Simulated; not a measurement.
**AlFe (Pm-3m): from the first guess to the electronic structure**

What volume does AlFe (Pm-3m) take, and is it a metal or an insulator at this level? The pressure is brought towards zero step by step, and the electronic structure follows.

Method: DFT LDA, scalar-relativistic, plane waves, PAW.

**Measured values to compare with.**

A printed reference work (data compilation) reports, for a bulk crystal of AlFe: lattice constant a 2.89 Å.

The runs below try to reproduce these values; the comparison stands at the end.

## (1) Starting point

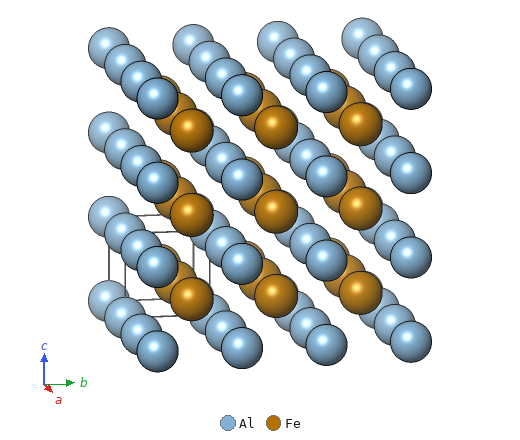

Start, viewed slightly off an axis; aluminium light blue, iron orange. 3×3×3 cells are drawn. Atoms on the faces are drawn again on the opposite ones.

Structure file:

```
CELL_PARAMETERS angstrom
2.91000 0.00000 0.00000
0.00000 2.91000 0.00000
0.00000 0.00000 2.91000
ATOMIC_POSITIONS crystal
Al 0.00000 0.00000 0.00000
Fe 0.50000 0.50000 0.50000
```

The moments start at Fe 2.50 μB.

## (2) The first run

The input, input.yaml:

```yaml
crystal:
  lattice:
    - [2.91, 0.0, 0.0]
    - [0.0, 2.91, 0.0]
    - [0.0, 0.0, 2.91]
  atoms:
    - { symbol: Al, position: [0.0, 0.0, 0.0] }
    - { symbol: Fe, position: [0.5, 0.5, 0.5], spin: 2.5 }
basis:
  ecutwfc: 420
  ecutrho_ratio: 4
kpoints:
  mp_grid: { grid: [16, 16, 16] }
hamiltonian:
  xc: lda
scf:
  occupations: { method: gaussian, width: 0.05 }
output:
  forces: true
  stress: true
  eigenvalues: true
  populations: true
magnetization:
  spin_polarized: true
```

Started as:

```sh
$ dft run input.yaml --threads 2 --pin off --max-ram 5120MiB --backend cpu --events-out ev --progress --plain --runs-dir out
```

Log, shortened:

```text
Warning: RAYON_NUM_THREADS=2 ignored (pool sized by the plan → 2); use --threads N
[...]
Pseudopotentials: kind: paw
Pseudopotential: Al, paw, valence charge 3, recommended cutoff 420 eV (normal), Al.paw
Pseudopotential: Fe, paw, valence charge 16, recommended cutoff 420 eV (normal), Fe.paw
Functional definition: SPW92
[...]
Crystal: 2 atoms, lattice volume = 24.642 Å³
Basis set: ecut = 420 eV, 461 PW (Γ)
Bands: 15, of which v1, the nominal top of the filled ones, is band 10 counted from 1 (9 counted from 0)
Symmetry: 48 space group operations
Space group: Pm-3m (ITA 221), of the structure as read, at distance tolerance 2.9e-5 Å
Magnetic group: BNS 221.92 (UNI 1594), of the structure as read, at distance tolerance 2.9e-5 Å
k-points: 165 of 4096
[...]
Starting moments: Σ|m| = 2.5 μB on 1 of 2 sites
[...]
SCF iter   1: F=—  HF=-4933.597227 eV  |F-HF|=—  |Δ(HF+E_count)|=         —  Δρ=1.63e-1 (↑1.63e-1 ↓6.89e-2)  dr2=1.79e0  dr2_m=2.87e0  M=0.906 μB ∫|m|=0.997 μB  β_m=0.30  ethr=3.10e-3  ⟨swp⟩=4.2  Hψ=22564  notcnv=0
[...]
SCF iter  10: F=-4933.539749 eV  HF=-4933.539749 eV  |F-HF|=6.37e-11  |Δ(HF+E_count)|=  1.04e-10  Δρ=1.08e-6 (↑1.08e-6 ↓6.79e-7)  dr2=1.33e-10  dr2_m=1.45e-10  M=0.684 μB ∫|m|=0.772 μB  ethr=3.21e-12  ⟨swp⟩=5.5  Hψ=19205  notcnv=0
[...]
SCF converged after 10 iterations
Magnetization: 0.6844 μB (9.8422 up, 9.1578 down)
Absolute magnetization: 0.7720 μB (∫|ρ↑−ρ↓|, with the PAW one-centre terms)
Spin contamination: 0.0066 ħ² per cell (⟨S²⟩ above its minimum at these occupations)
Per-site moments (μB) at R_I (Å): [(-0.024454400407946636, 1.0395552440677456), (0.7111078017981958, 1.0395552440677456)]
Free energy (F): -4933.539749 eV
[...]
E sigma→0 (E₀):  -4933.538097 eV
Entropy (-TS):   -0.003303 eV (-1.651 meV/atom)
Fermi energy:    13.156670 eV
[...]
--- Forces (eV/Å), atoms counted from 1 ---
  atom   1  Al    -0.00000000    -0.00000000     0.00000000
  atom   2  Fe     0.00000000    -0.00000000    -0.00000000
[...]
--- Stress (GPa, compression-positive) ---
      -16.379229      -0.000000       0.000000
       -0.000000     -16.379229       0.000000
        0.000000       0.000000     -16.379229
  P = ⅓ Tr σ = -16.3792 GPa (-163.792 kbar)
--- Band table (eV; the first three rows and the last of 330) ---
  k-point 0 ↑: bands = ["-72.7348", "-39.1861", "-39.1861", "-39.1861", "2.9593", "10.7114", "10.7114", "12.8494", "12.8494", "12.8494", "19.2255", "19.2255", "19.2255", "22.2950", "22.2950"]
[...]
--- Löwdin populations: 2 sites ---
  site symbol       q [e]    m [muB]
     0     Al      3.1482    -0.0582
     1     Fe     15.6994     0.7414
  spilling = 0.008020 (of n_electrons = 19.000000)
```

It took 12 s on 2 threads of AMD EPYC (Zen 3), shared host; peak memory 0.41 GiB.

Read off: volume 12.321 Å³/atom, pressure -16.38 GPa, a metal on this mesh, moments in the atoms' spheres Fe 0.71 μB.

## (3) Volume 11.089 Å³/atom

input.yaml, as its differences from that of step 2:

```diff
@@ -2,8 +2,8 @@
   lattice:
-    - [2.91, 0.0, 0.0]
-    - [0.0, 2.91, 0.0]
-    - [0.0, 0.0, 2.91]
+    - [2.8095741092, 0.0, 0.0]
+    - [0.0, 2.8095741092, 0.0]
+    - [0.0, 0.0, 2.8095741092]
   atoms:
     - { symbol: Al, position: [0.0, 0.0, 0.0] }
-    - { symbol: Fe, position: [0.5, 0.5, 0.5], spin: 2.5 }
+    - { symbol: Fe, position: [0.5, 0.5, 0.5], spin: 0.78 }
 basis:
```

Started as:

```sh
$ dft run input.yaml --threads 2 --pin off --max-ram 5120MiB --backend cpu --events-out ev --progress --plain --runs-dir out
```

Log, shortened:

```text
Warning: RAYON_NUM_THREADS=2 ignored (pool sized by the plan → 2); use --threads N
[...]
[... 4 set-up lines as earlier in the session ...]
[...]
Crystal: 2 atoms, lattice volume = 22.178 Å³
Basis set: ecut = 420 eV, 461 PW (Γ)
Bands: 14, of which v1, the nominal top of the filled ones, is band 10 counted from 1 (9 counted from 0)
[... 1 set-up line as earlier in the session ...]
Space group: Pm-3m (ITA 221), of the structure as read, at distance tolerance 2.8e-5 Å
Magnetic group: BNS 221.92 (UNI 1594), of the structure as read, at distance tolerance 2.8e-5 Å
k-points: 165 of 4096
[...]
Starting moments: Σ|m| = 0.78 μB on 1 of 2 sites
[...]
Per-site moments (μB) at R_I (Å): [(-0.016491121556685234, 1.003679552857672), (0.6538598968861198, 1.003679552857672)]
Free energy (F): -4933.668481 eV
[...]
E sigma→0 (E₀):  -4933.667025 eV
Entropy (-TS):   -0.002911 eV (-1.456 meV/atom)
Fermi energy:    14.854986 eV
[...]
--- Forces (eV/Å), atoms counted from 1 ---
  atom   1  Al    -0.00000000     0.00000000     0.00000000
  atom   2  Fe     0.00000000    -0.00000000    -0.00000000
[...]
--- Stress (GPa, compression-positive) ---
        1.352963      -0.000000       0.000000
        0.000000       1.352963       0.000000
        0.000000       0.000000       1.352963
  P = ⅓ Tr σ = 1.3530 GPa (13.530 kbar)
--- Band table (eV; the first three rows and the last of 330) ---
  k-point 0 ↑: bands = ["-70.9646", "-37.4154", "-37.4154", "-37.4154", "4.1043", "12.1052", "12.1052", "14.6458", "14.6458", "14.6458", "21.5989", "21.5989", "21.5989", "24.5830"]
[...]
--- Löwdin populations: 2 sites ---
  site symbol       q [e]    m [muB]
     0     Al      3.0912    -0.0419
     1     Fe     15.7551     0.6861
  spilling = 0.008089 (of n_electrons = 19.000000)
```

Wall time 14 s (2 threads of AMD EPYC (Zen 3), shared host); peak memory 0.4 GiB.

Read off: volume 11.089 Å³/atom, pressure 1.35 GPa, a metal on this mesh, moments in the atoms' spheres Fe 0.65 μB.

## (4) Next volume: 11.161 Å³/atom

The input, input.yaml:

```yaml
crystal:
  lattice:
    - [2.8156642697, 0.0, 0.0]
    - [0.0, 2.8156642697, 0.0]
    - [0.0, 0.0, 2.8156642697]
  atoms:
    - { symbol: Al, position: [0.0, 0.0, 0.0] }
    - { symbol: Fe, position: [0.5, 0.5, 0.5], spin: 0.72 }
basis:
  ecutwfc: 420
  ecutrho_ratio: 4
kpoints:
  mp_grid: { grid: [16, 16, 16] }
hamiltonian:
  xc: lda
scf:
  occupations: { method: gaussian, width: 0.05 }
output:
  forces: true
  stress: true
  eigenvalues: true
  populations: true
magnetization:
  spin_polarized: true
```

Started as:

```sh
$ dft run input.yaml --threads 2 --pin off --max-ram 5120MiB --backend cpu --events-out ev --progress --plain --runs-dir out
```

Log, shortened:

```text
Warning: RAYON_NUM_THREADS=2 ignored (pool sized by the plan → 2); use --threads N
[...]
[... 4 set-up lines as earlier in the session ...]
[...]
Crystal: 2 atoms, lattice volume = 22.322 Å³
Basis set: ecut = 420 eV, 461 PW (Γ)
Bands: 14, of which v1, the nominal top of the filled ones, is band 10 counted from 1 (9 counted from 0)
[... 2 set-up lines as earlier in the session ...]
Magnetic group: BNS 221.92 (UNI 1594), of the structure as read, at distance tolerance 2.8e-5 Å
k-points: 165 of 4096
[...]
Starting moments: Σ|m| = 0.72 μB on 1 of 2 sites
[...]
Per-site moments (μB) at R_I (Å): [(-0.016924207037377507, 1.0058551742614483), (0.6571196081779023, 1.0058551742614483)]
Free energy (F): -4933.669101 eV
[...]
E sigma→0 (E₀):  -4933.667644 eV
Entropy (-TS):   -0.002914 eV (-1.457 meV/atom)
Fermi energy:    14.745464 eV
[...]
--- Forces (eV/Å), atoms counted from 1 ---
  atom   1  Al    -0.00000000     0.00000000    -0.00000000
  atom   2  Fe     0.00000000    -0.00000000    -0.00000000
[...]
--- Stress (GPa, compression-positive) ---
        0.006635      -0.000000       0.000000
        0.000000       0.006635       0.000000
        0.000000       0.000000       0.006635
  P = ⅓ Tr σ = 0.0066 GPa (0.066 kbar)
--- Band table (eV; the first three rows and the last of 330) ---
  k-point 0 ↑: bands = ["-71.0783", "-37.5293", "-37.5293", "-37.5293", "4.0292", "12.0162", "12.0162", "14.5302", "14.5302", "14.5302", "21.4456", "21.4456", "21.4456", "24.4359"]
[...]
--- Löwdin populations: 2 sites ---
  site symbol       q [e]    m [muB]
     0     Al      3.0949    -0.0428
     1     Fe     15.7516     0.6892
  spilling = 0.008082 (of n_electrons = 19.000000)
```

Run time: 13 s. Hardware: 2 threads of AMD EPYC (Zen 3), shared host; peak memory 0.4 GiB.

Result: volume 11.161 Å³/atom, pressure 0.01 GPa, a metal on this mesh, moments in the atoms' spheres Fe 0.66 μB.

## (5) Pressure against volume so far

```csv
step,level,mesh,relaxed,volume (Å³/atom),pressure (GPa)
2,LDA,16×16×16,nothing,12.321,-16.38
3,LDA,16×16×16,nothing,11.089,1.35
4,LDA,16×16×16,nothing,11.161,0.01
```

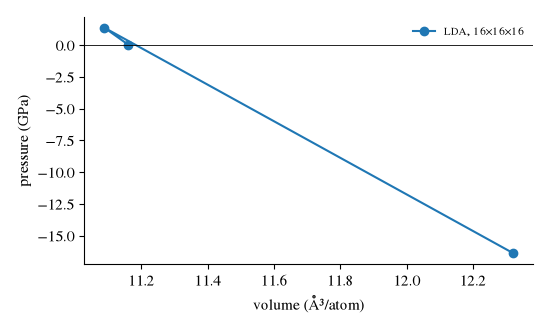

Pressure against volume, run by run.

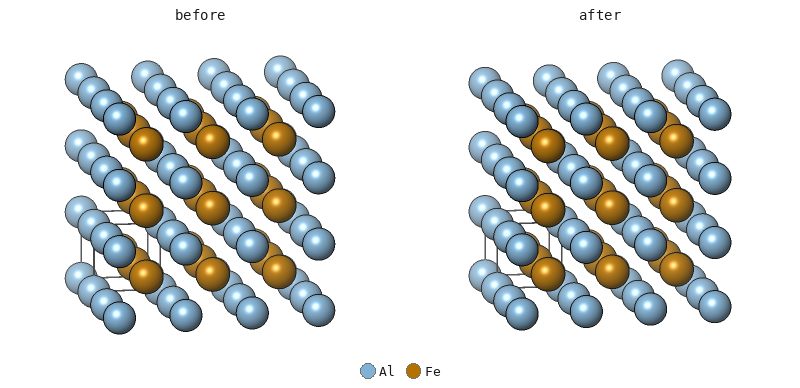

Before and after, drawn at the same scale.

The cell before and after:

| cell as typed | before | after | change |
| --- | --- | --- | --- |
| a (Å) | 2.910 | 2.816 | -3.2 % |
| b (Å) | 2.910 | 2.816 | -3.2 % |
| c (Å) | 2.910 | 2.816 | -3.2 % |
| volume (Å³/atom) | 12.321 | 11.161 | -9.4 % |
| shortest distance (Å) | 2.520 | 2.438 | -3.2 % |
| space group | Pm-3m | Pm-3m | same |

## (6) A single point with the electronic structure

input.yaml, as its differences from that of step 4:

```diff
@@ -13,2 +13,7 @@
   mp_grid: { grid: [16, 16, 16] }
+  band_path:
+    path:
+      - [[0.0, 0.0, 0.0], [0.0, 0.5, 0.0], [0.5, 0.5, 0.0], [0.0, 0.0, 0.0], [0.5, 0.5, 0.5], [0.0, 0.5, 0.0]]
+      - [[0.5, 0.5, 0.5], [0.5, 0.5, 0.0]]
+    npoints: 14
 hamiltonian:
@@ -17,2 +22,4 @@
   occupations: { method: gaussian, width: 0.05 }
+  lower_state_search: "off"
+  n_extra_bands: 13
 output:
@@ -22,3 +29,11 @@
   populations: true
+  dos: { projected: true, de: 0.02, nscf_kmesh: { grid: [24, 24, 24] } }
+  bader: true
 magnetization:
   spin_polarized: true
+checkpoint:
+  read: start.run
+  write: ck
+  compress: false
+  write_wavefunctions: false
+  write_every: 100000
```

It reads its starting density from start.run, saved by an earlier run on this cell.

Started as:

```sh
$ dft run input.yaml --threads 2 --pin off --max-ram 5120MiB --backend cpu --events-out ev --progress --plain --runs-dir out
```

Log:

```text
Warning: RAYON_NUM_THREADS=2 ignored (pool sized by the plan → 2); use --threads N
scf.n_extra_bands = 13 over 10 filled bands (N_el = 19.0): the run solves 23 bands
Engine: dft, x86_64-unknown-linux-gnu
[... 4 set-up lines as earlier in the session ...]
  exchange = slater_x
  correlation = pw_c
Crystal: 2 atoms, lattice volume = 22.322 Å³
Basis set: ecut = 420 eV, 461 PW (Γ)
Bands: 23, of which v1, the nominal top of the filled ones, is band 10 counted from 1 (9 counted from 0)
[... 2 set-up lines as earlier in the session ...]
Magnetic group: BNS 221.92 (UNI 1594), of the structure as read, at distance tolerance 2.8e-5 Å
k-points: 165 of 4096
Non-local potential: Al, projectors of the file, l = 0: 2, l = 1: 2, l = 2: 1
Non-local potential: Fe, projectors of the file, l = 0: 3, l = 1: 2, l = 2: 3, l = 3: 1
PAW form: soft (Blöchl's): semilocal exchange-correlation on the pseudo side does not see the compensation charge
PAW frozen core: Al, regenerated for the run's functional, and the local potential with it (the file was generated under x = pbe(κ = 0.804, μ = 0.2195149727645171), c = pbe(β = 0.06672455060314922))
PAW frozen core: Fe, regenerated for the run's functional, and the local potential with it (the file was generated under x = pbe(κ = 0.804, μ = 0.2195149727645171), c = pbe(β = 0.06672455060314922))
PAW one-centre angular grid: Al, 110 points (default); XC on 64 Gauss nodes
PAW one-centre angular grid: Fe, 590 points (default); XC on 64 Gauss nodes
Initial density: read from a saved state, or passed on in memory by an earlier SCF of this step, an earlier step, the calling program or the single point that the run made first
Stability of the state it starts from, as read at its close in the collinear treatment: not read negative (Ritz values of 1 − χ₀K, real part plus size of imaginary part, from 0.77 to 0.88, by its mixing steps under the symmetry group of the SCF that read it); its run was given moments
Starting moments: Σ|m| = 0.72 μB on 1 of 2 sites; this step starts from the density that it was given
Initial wavefunctions: pseudopotential atomic-orbital guess
Functional: x = slater, c = lda
iter 1 solved again at ethr=8.73e-9 eV; its pass at ethr=3.10e-3 eV (dr2=1.66e-6 eV) is discarded
SCF iter   1: F=—  HF=-4933.669101 eV  |F-HF|=—  |Δ(HF+E_count)|=         —  Δρ=1.17e-6 (↑1.17e-6 ↓7.03e-7)  dr2=7.73e-10  dr2_m=1.46e-11  M=0.649 μB ∫|m|=0.710 μB  β_m=0.30  ethr=8.73e-9  ⟨swp⟩=3.1  Hψ=55288  notcnv=0
preconditioner: auto → none  [metal: Δε(μ)=0.000 eV  Ē_g=18.642 eV  σ=0.050 eV  W_gap=0.01  n_scr=6 (ndim 8)  ℏωp=26.1 eV  f_vac=0.000  D(μ)=2.33/eV (n_scr^D=26)]
SCF iter   2: F=-4933.669101 eV  HF=-4933.669101 eV  |F-HF|=6.52e-10  |Δ(HF+E_count)|=   6.11e-9  Δρ=1.26e-6 (↑7.06e-7 ↓1.26e-6)  dr2=6.22e-10  dr2_m=1.70e-11  M=0.649 μB ∫|m|=0.710 μB  ethr=4.07e-12  ⟨swp⟩=5.1  Hψ=22821  notcnv=0
SCF 1 converged in 2 iterations: F = -4933.669101 eV  dr2 = 6.22e-10
NSCF: frozen V_eff on 86 k-points
NSCF: frozen V_eff on 455 k-points
SCF converged after 2 iterations
Magnetization: 0.6493 μB (9.8246 up, 9.1754 down)
Absolute magnetization: 0.7101 μB (∫|ρ↑−ρ↓|, with the PAW one-centre terms)
Spin contamination: 0.0046 ħ² per cell (⟨S²⟩ above its minimum at these occupations)
Per-site moments (μB) at R_I (Å): [(-0.016924231062078344, 1.0058551742614483), (0.6571178431455876, 1.0058551742614483)]
Free energy (F): -4933.669101 eV
Harris-Foulkes:  -4933.669101 eV  (|F-HF|=6.52e-10)
Internal energy: -4933.666186 eV  (E = F + TS)
E sigma→0 (E₀):  -4933.667644 eV
Entropy (-TS):   -0.002914 eV (-1.457 meV/atom)
Fermi energy:    14.745436 eV
--- Per-component energies (eV) ---
  E_band       = -231.262500
  E_kinetic    = 385.881323
  E_local      = -2685.042802  (includes V_loc(G=0)·N_el)
  E_nonlocal   = 231.075683
  E_hartree    = 1162.745976
  E_xc         = -160.123133
  E_vxc        = -185.568998  (∫ρ·V_xc dr)
  E_paw        = -1749.191813  (= ΣΔE_a)
  E_vpaw       = -303.098865  (= ΣTr[D̂ρ^β])
  E_aug_tail   = 0.000922  (compensation charges beyond the density's cutoff)
  E_ewald      = -2119.469594
  E_core_change = 0.457252  (= ΣΔE_core)
  E_smearing   = -0.002914  (= −TS)
  E_closure    = 0.000000  (closes the sum)
  Σ components = -4933.669101   (vs F -4933.669101, Δ=0.00e0)
--- Forces (eV/Å), atoms counted from 1 ---
  atom   1  Al     0.00000000    -0.00000000    -0.00000000
  atom   2  Fe     0.00000000     0.00000000    -0.00000000
  max |Σ_I F_I| component: 4.42e-29 eV/Å
--- Stress (GPa, compression-positive) ---
        0.006970       0.000000      -0.000000
        0.000000       0.006970       0.000000
        0.000000       0.000000       0.006970
  P = ⅓ Tr σ = 0.0070 GPa (0.070 kbar)
--- Band table (eV; the first three rows and the last of 330) ---
  k-point 0 ↑: bands = ["-71.0784", "-37.5293", "-37.5293", "-37.5293", "4.0292", "12.0162", "12.0162", "14.5302", "14.5302", "14.5302", "21.4456", "21.4456", "21.4456", "24.4359", "24.4359", "31.4577", "36.9243", "36.9243", "36.9243", "38.9969", "38.9969", "38.9969", "41.6400"]
  k-point 1 ↑: bands = ["-71.0781", "-37.5324", "-37.5291", "-37.5291", "4.1063", "12.0134", "12.0398", "14.4809", "14.4809", "14.5355", "20.7547", "21.5574", "21.5574", "24.4091", "25.0794", "31.6888", "36.1084", "36.1084", "36.9104", "38.0864", "39.6266", "39.6266", "40.7654"]
  k-point 2 ↑: bands = ["-71.0774", "-37.5412", "-37.5284", "-37.5284", "4.3360", "11.9884", "12.1080", "14.3460", "14.3460", "14.5505", "19.4793", "21.8803", "21.8803", "24.3303", "26.2001", "32.4025", "34.7002", "34.7002", "36.6774", "36.8693", "39.4112", "40.4915", "40.4915"]
  k-point 164 ↓: bands = ["-70.3457", "-36.9027", "-36.9027", "-36.9027", "11.3243", "11.3243", "11.3243", "15.8809", "15.8809", "17.9210", "17.9210", "17.9210", "19.4868", "21.6011", "21.6011", "21.6011", "25.8189", "42.9309", "42.9309", "47.0368", "47.0368", "47.0368", "52.7349"]
--- Löwdin populations: 2 sites ---
  site symbol       q [e]    m [muB]
     0     Al      3.0948    -0.0428
     1     Fe     15.7516     0.6892
  spilling = 0.008082 (of n_electrons = 19.000000)
--- Bader charges: 2 sites ---
  site symbol  charge [e]  shift [e]    m [muB]
     0     Al      1.7203     0.0005    -0.0204
     1     Fe     -1.7203     0.0005     0.6697
  estimated error of the sums over rays = 3.2e-4 e
```

Run time: 39 s. Hardware: 2 threads of AMD EPYC (Zen 3), shared host; peak memory 0.5 GiB.

Result: volume 11.161 Å³/atom, pressure 0.01 GPa, no gap, moments in the atoms' spheres Fe 0.66 μB.

From the band file, the three levels under and over the Fermi level at the path's corners (eV, zero at the Fermi level):

```csv
point,filled,empty
Γ ↑,-0.21 -0.21 -0.21,6.70 6.70 6.70
X ↑,-1.27 -1.27 -0.07,1.05
M ↑,-2.11 -1.02 -1.02,0.54 3.53 4.62
R ↑,-3.76 -3.76 -3.76,0.59 0.59 3.08
Γ ↓,-10.67 -2.36 -2.36,0.45 0.45 0.45
X ↓,-1.61 -0.69 -0.69,0.60 1.55
M ↓,-2.07 -0.42 -0.42,1.09 3.87 5.09
R ↓,-3.42 -3.42 -3.42,1.14 1.14 3.18
```

Empty levels over 7.0 eV are left out.

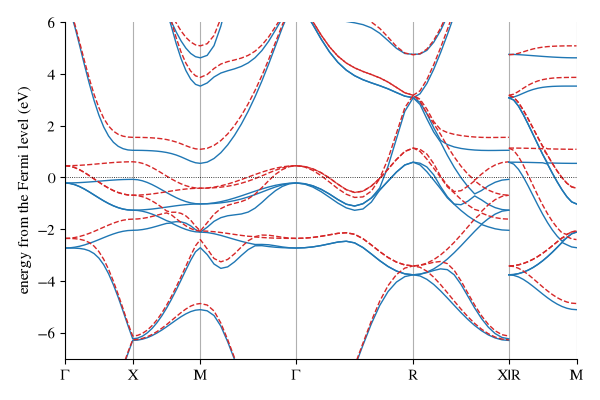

Bands along the path; spin up solid blue, spin down dashed red. Levels are joined in order of energy over 14 intervals a leg, so crossings can look like kinks. Deeper bands lie below the window.

States per cell in windows of 1 eV (zero at the Fermi level), total and by projection:

```csv
from,to,up,down,Fe 3d,Al 3p,Al 3s
-7,-6,0.22,0.21,0.05,0.17,0.16
-6,-5,0.32,0.28,0.16,0.20,0.19
-5,-4,0.29,0.30,0.22,0.21,0.11
-4,-3,0.65,0.48,0.57,0.40,0.08
-3,-2,1.01,0.88,1.31,0.49,0.03
-2,-1,1.08,0.79,1.60,0.20,0.00
-1,0,1.86,1.78,3.31,0.19,0.01
0,1,0.23,0.84,0.91,0.10,0.00
1,2,0.58,0.53,0.78,0.23,0.03
2,3,0.24,0.34,0.26,0.21,0.04
3,4,0.16,0.16,0.08,0.12,0.02
4,5,0.44,0.35,0.17,0.16,0.16
5,6,0.42,0.47,0.15,0.25,0.28
```

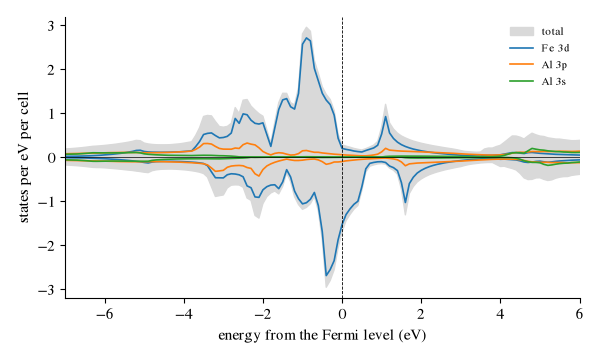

Total and projected density of states, spin up above the axis and spin down below, in bins of 0.1 eV; states under -7 eV are not shown.

The projection uses the shells of the potentials' files: it has no valence p orbitals on Fe, so such weight is missing from the shares.

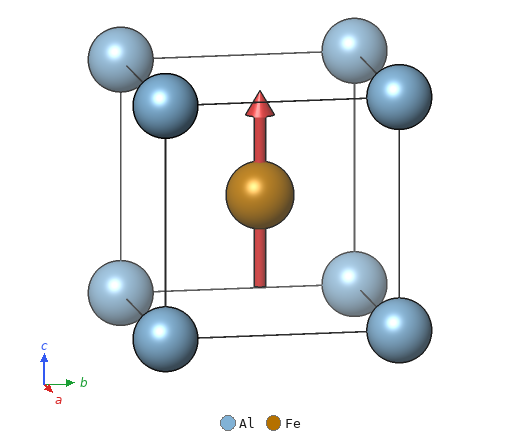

Spin moments on the atoms; the longest arrow is 0.66 μB, and the direction is arbitrary without spin–orbit coupling.

## (7) Summary of results

| quantity | value |
| --- | --- |
| space group | Pm-3m (No. 221) |
| conventional cell | a = 2.816 Å, b = 2.816 Å, c = 2.816 Å, α = 90.00°, β = 90.00°, γ = 90.00° |
| volume | 11.161 Å³/atom |
| pressure | 0.01 GPa |
| gap | none (metal) |
| states at the Fermi level | 2.0 per eV per cell |
| spin moments in spheres | Fe 0.66 μB |
| Bader charges | Al +1.72; Fe -1.72 e |

In words: Over the 3 runs shown the cell moved from 12.32 to 11.16 Å³/atom, a change of -9.4 %, where the pressure is zero within 0.01 GPa. Only this one magnetic order is considered here. It comes out metallic; the largest share of the states at the Fermi level is Fe 3d (92 % of the projected weight). Al gives up the most charge, +1.72 e by Bader's partition. Against the measured lattice constant a of AlFe, 2.89 Å (a printed reference work (data compilation)), the calculated 2.816 Å is off by -2.6 %. The calculation is for 0 K without zero-point motion.
